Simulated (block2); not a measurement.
**DMRG/ANO-RCC-MB (start occupation bias 0.2) run of CHN (hydrogen isocyanide)**

Aim: a single-point energy of CHN (hydrogen isocyanide). The job is set up through a Python script.

The calculation is run with block2 0.5.4.

**What is known from experiment.**

Gas-phase spectroscopy underlies a compiled structure with an N–H length of 98.6 pm and an N–C length of 117.2 pm, both labelled equilibrium values [1]. A second compilation gives 0.994 Å and 1.169 Å [2]. The second pair is the better reference for an equilibrium geometry, because the first, despite its label, is probably a substitution structure.

Time-resolved infrared emission, recorded after photolysis of methyl cyanoformate at 193 nm in argon buffer gas, shows a weak band near 3650 cm⁻¹, tentatively assigned to the N–H stretch of HNC. The band emerged only when the spectra were reconstructed to reduce noise [4].

Infrared absorption by circumstellar gas around V4334 Sgr, observed with Spitzer at low resolution, has an HNC feature at 21.61 μm [5]. Its wavelength fits the bending fundamental.

Matrix infrared spectroscopy at 5 K places the N–C stretch at 2027.6 cm⁻¹ for HNC formed from HCN in solid argon. A site variant lies a few cm⁻¹ lower and weakens on annealing [6]. These positions include the shift due to the argon host.

Compiled electronic data for the gas-phase molecule give a first ionisation energy of 12.5 ± 0.1 eV [3] and a dipole moment of 3.05 D [7]. The ionisation energy is outdated: later photoelectron work puts the adiabatic value lower, at roughly 12 eV.

Anharmonicity places the stretching fundamentals below the harmonic wavenumbers, by roughly 5% for N–H and roughly 2% for N–C.

Sources

[1] a printed reference work, on molecular orbital theory and small molecule structures
[2] a printed reference work, on calculated and experimental geometries of small molecules
[3] a printed reference work, on gas-phase proton affinities and ionisation energies
[4] "Predissociation of methyl cyanoformate: The HCN and HNC channels" (2016, arXiv:1606.06230)
[5] "The infrared view of dust and molecules around V4334 Sgr (Sakurai's Object): a 20-year retrospective" (2020, arXiv:2002.00907)
[6] "Cyanides, Isocyanides, and Hydrides of Zn, Cd and Hg from Metal Atom and HCN Reactions: Matrix Infrared Spectra and Electronic Structure Calculations" (2021, doi:10.1002/cphc.202100011)
[7] a printed reference work, on electric dipole moments of small molecules

This is context; the session makes no direct comparison.

## (1) The system as given

The species is CHN (3 atoms), typed as a singlet with charge 0. SMILES: `[C-]#[NH+]`. Geometry: relaxed at GFN2-xTB.

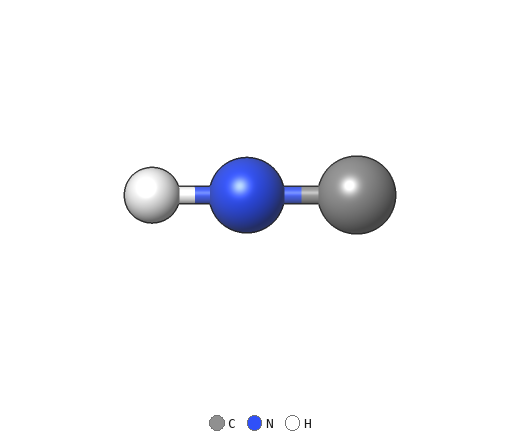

Viewed from a chosen angle; carbon grey, nitrogen blue, hydrogen white.

## (2) The energy at DMRG/ANO-RCC-MB (start occupation bias 0.2)

Input file mol.xyz:

```xyz
3
CHN
C     -0.621730     0.881050    -0.240870
N      0.030280    -0.042450     0.011770
H      0.591450    -0.838600     0.229100
```

Input file run_dmrg.py:

```python
import numpy as np
from pyscf import gto, mcscf, scf
from pyblock2._pyscf.ao2mo import integrals as itg
from pyblock2.driver.core import DMRGDriver, SymmetryTypes

mol = gto.M(atom="mol.xyz", basis="ano-rcc-mb", verbose=3, max_memory=2000)
print("basis functions                = %d" % (mol.nao))
mf = scf.RHF(mol)
mf.conv_tol = 1e-10
mf.max_cycle = 200
mf.kernel()
if not mf.converged:
    mf = mf.newton().run(mf.mo_coeff, mf.mo_occ)
print("reference energy               = %.10f" % (mf.e_tot))
ncas, n_elec, spin, ecore, h1e, g2e, orb_sym = itg.get_rhf_integrals(mf, ncore=2, ncas=9, pg_symm=False, g2e_symm=1)
driver = DMRGDriver(scratch="./tmp", symm_type=SymmetryTypes.SU2, stack_mem=1500 << 20, n_threads=1)
idx = driver.orbital_reordering(h1e, g2e, method="fiedler")
print("orbital order:", idx.tolist())
h1e = h1e[np.ix_(idx, idx)]
g2e = g2e[np.ix_(idx, idx, idx, idx)]
orb_sym = np.array(orb_sym)[idx]
driver.initialize_system(n_sites=ncas, n_elec=n_elec, spin=spin, orb_sym=orb_sym)
mpo = driver.get_qc_mpo(h1e=h1e, g2e=g2e, ecore=ecore, iprint=0)
occs = np.array([1.8] * 5 + [0.2] * 4)[idx]
ket = driver.get_random_mps(tag="GS", bond_dim=50, nroots=1, occs=occs)
bond_dims = [50] * 6 + [75] * 6 + [100] * 6
noises = [0.0001] * 6 + [0.0001] * 6 + [1e-05] * 6 + [0]
thrds = [1e-08] * 18
e = driver.dmrg(mpo, ket, n_sweeps=24, tol=0.0001, bond_dims=bond_dims, noises=noises, thrds=thrds, iprint=1)
ms, dws, es = driver.get_dmrg_results()
print("max discarded weight           = %.3e" % (dws[-1]))
print(f"final energy                   = {e:.10f}")
dm1 = driver.get_1pdm(ket)
print("occupation numbers             =", np.round(np.linalg.eigvalsh(dm1)[::-1], 5).tolist())
c_act = mf.mo_coeff[:, 2:11][:, idx]
dm_ao = c_act @ dm1 @ c_act.T + 2 * mf.mo_coeff[:, :2] @ mf.mo_coeff[:, :2].T
print("dipole / D                     =", np.round(scf.hf.dip_moment(mol, dm_ao, verbose=0), 4).tolist())
print("max block entropy              = %.4f" % (max(driver.get_bipartite_entanglement(ket))))
ci = mcscf.CASCI(mf, 9, (5, 5))
ci.fix_spin_(ss=0)
ci.fcisolver.conv_tol = 1e-10
ci.fcisolver.max_cycle = 200
ci.kernel()
print("E(FCI)                         = %.10f" % (ci.e_tot))
```

On the command line:

```bash
$ python run_dmrg.py
```

Log:

```text
basis functions                = 11
converged SCF energy = -92.7285932636365
reference energy               = -92.7285932636
orbital order: [6, 3, 4, 0, 8, 1, 7, 2, 5]

Sweep =    0 | Direction =  forward | Bond dimension =   50 | Noise =  1.00e-04 | Dav threshold =  1.00e-08
Time elapsed =      0.510 | E =     -92.8548409586 | DW = 2.30679e-08

Sweep =    1 | Direction = backward | Bond dimension =   50 | Noise =  1.00e-04 | Dav threshold =  1.00e-08
Time elapsed =      1.646 | E =     -92.8651198782 | DE = -1.03e-02 | DW = 2.75587e-06

Sweep =    2 | Direction =  forward | Bond dimension =   50 | Noise =  1.00e-04 | Dav threshold =  1.00e-08
Time elapsed =      2.730 | E =     -92.8655684701 | DE = -4.49e-04 | DW = 4.16544e-06

Sweep =    3 | Direction = backward | Bond dimension =   50 | Noise =  1.00e-04 | Dav threshold =  1.00e-08
Time elapsed =      3.573 | E =     -92.8655916453 | DE = -2.32e-05 | DW = 7.92707e-06

Sweep =    4 | Direction =  forward | Bond dimension =   50 | Noise =  1.00e-04 | Dav threshold =  1.00e-08
Time elapsed =      4.419 | E =     -92.8655987753 | DE = -7.13e-06 | DW = 5.60785e-06

Sweep =    5 | Direction = backward | Bond dimension =   50 | Noise =  1.00e-04 | Dav threshold =  1.00e-08
Time elapsed =      5.397 | E =     -92.8655987758 | DE = -4.80e-10 | DW = 7.92610e-06

Sweep =    6 | Direction =  forward | Bond dimension =   75 | Noise =  1.00e-04 | Dav threshold =  1.00e-08
Time elapsed =      6.615 | E =     -92.8656031311 | DE = -4.36e-06 | DW = 5.69608e-07

Sweep =    7 | Direction = backward | Bond dimension =   75 | Noise =  1.00e-04 | Dav threshold =  1.00e-08
Time elapsed =      7.638 | E =     -92.8656031310 | DE = 1.03e-10 | DW = 5.55938e-07

Sweep =    8 | Direction =  forward | Bond dimension =   75 | Noise =  1.00e-04 | Dav threshold =  1.00e-08
Time elapsed =      8.973 | E =     -92.8656031336 | DE = -2.59e-09 | DW = 5.69215e-07

Sweep =    9 | Direction = backward | Bond dimension =   75 | Noise =  1.00e-04 | Dav threshold =  1.00e-08
Time elapsed =     10.663 | E =     -92.8656031336 | DE = 1.98e-11 | DW = 5.55925e-07

Sweep =   10 | Direction =  forward | Bond dimension =   75 | Noise =  1.00e-04 | Dav threshold =  1.00e-08
Time elapsed =     12.184 | E =     -92.8656031336 | DE = 1.33e-12 | DW = 5.69215e-07

Sweep =   11 | Direction = backward | Bond dimension =   75 | Noise =  1.00e-04 | Dav threshold =  1.00e-08
Time elapsed =     13.696 | E =     -92.8656031336 | DE = -4.96e-12 | DW = 5.55925e-07

Sweep =   12 | Direction =  forward | Bond dimension =  100 | Noise =  1.00e-05 | Dav threshold =  1.00e-08
Time elapsed =     15.205 | E =     -92.8656035354 | DE = -4.02e-07 | DW = 1.58012e-08

Sweep =   13 | Direction = backward | Bond dimension =  100 | Noise =  1.00e-05 | Dav threshold =  1.00e-08
Time elapsed =     16.385 | E =     -92.8656035361 | DE = -7.07e-10 | DW = 1.39853e-08

Sweep =   14 | Direction =  forward | Bond dimension =  100 | Noise =  1.00e-05 | Dav threshold =  1.00e-08
Time elapsed =     18.053 | E =     -92.8656035362 | DE = -1.08e-10 | DW = 1.57345e-08

Sweep =   15 | Direction = backward | Bond dimension =  100 | Noise =  1.00e-05 | Dav threshold =  1.00e-08
Time elapsed =     20.020 | E =     -92.8656035362 | DE = -1.04e-11 | DW = 1.39832e-08

Sweep =   16 | Direction =  forward | Bond dimension =  100 | Noise =  1.00e-05 | Dav threshold =  1.00e-08
Time elapsed =     21.574 | E =     -92.8656035363 | DE = -8.48e-12 | DW = 1.57398e-08

Sweep =   17 | Direction = backward | Bond dimension =  100 | Noise =  1.00e-05 | Dav threshold =  1.00e-08
Time elapsed =     22.761 | E =     -92.8656035362 | DE = 9.17e-12 | DW = 1.39830e-08

Sweep =   18 | Direction =  forward | Bond dimension =  100 | Noise =  0.00e+00 | Dav threshold =  1.00e-05
Time elapsed =     23.789 | E =     -92.8656035313 | DE = 4.96e-09 | DW = 2.54293e-19

max discarded weight           = 2.543e-19
final energy                   = -92.8656035313
occupation numbers             = [1.98883, 1.97943, 1.96711, 1.94734, 1.94734, 0.06614, 0.06614, 0.02343, 0.01425]
dipole / D                     = [1.7018, -2.4131, 0.6592]
max block entropy              = 0.2761
CASCI E = -92.8656035369351  E(CI) = -28.5446950891885  S^2 = 0.0000000
E(FCI)                         = -92.8656035369
```

Wall time 33 s (1 thread of Intel Xeon at 2.50GHz (Skylake/Cascade Lake), shared host); peak memory 0.27 GiB.

## (3) Results

At DMRG/ANO-RCC-MB (start occupation bias 0.2), 2 core orbitals frozen:

```
                                               quantity         value
                                           total energy  -92.86560 Eh
dipole moment (of the density that the program reports)        3.03 D
```

In words: The basis was made for a relativistic Hamiltonian, but the run is non-relativistic.
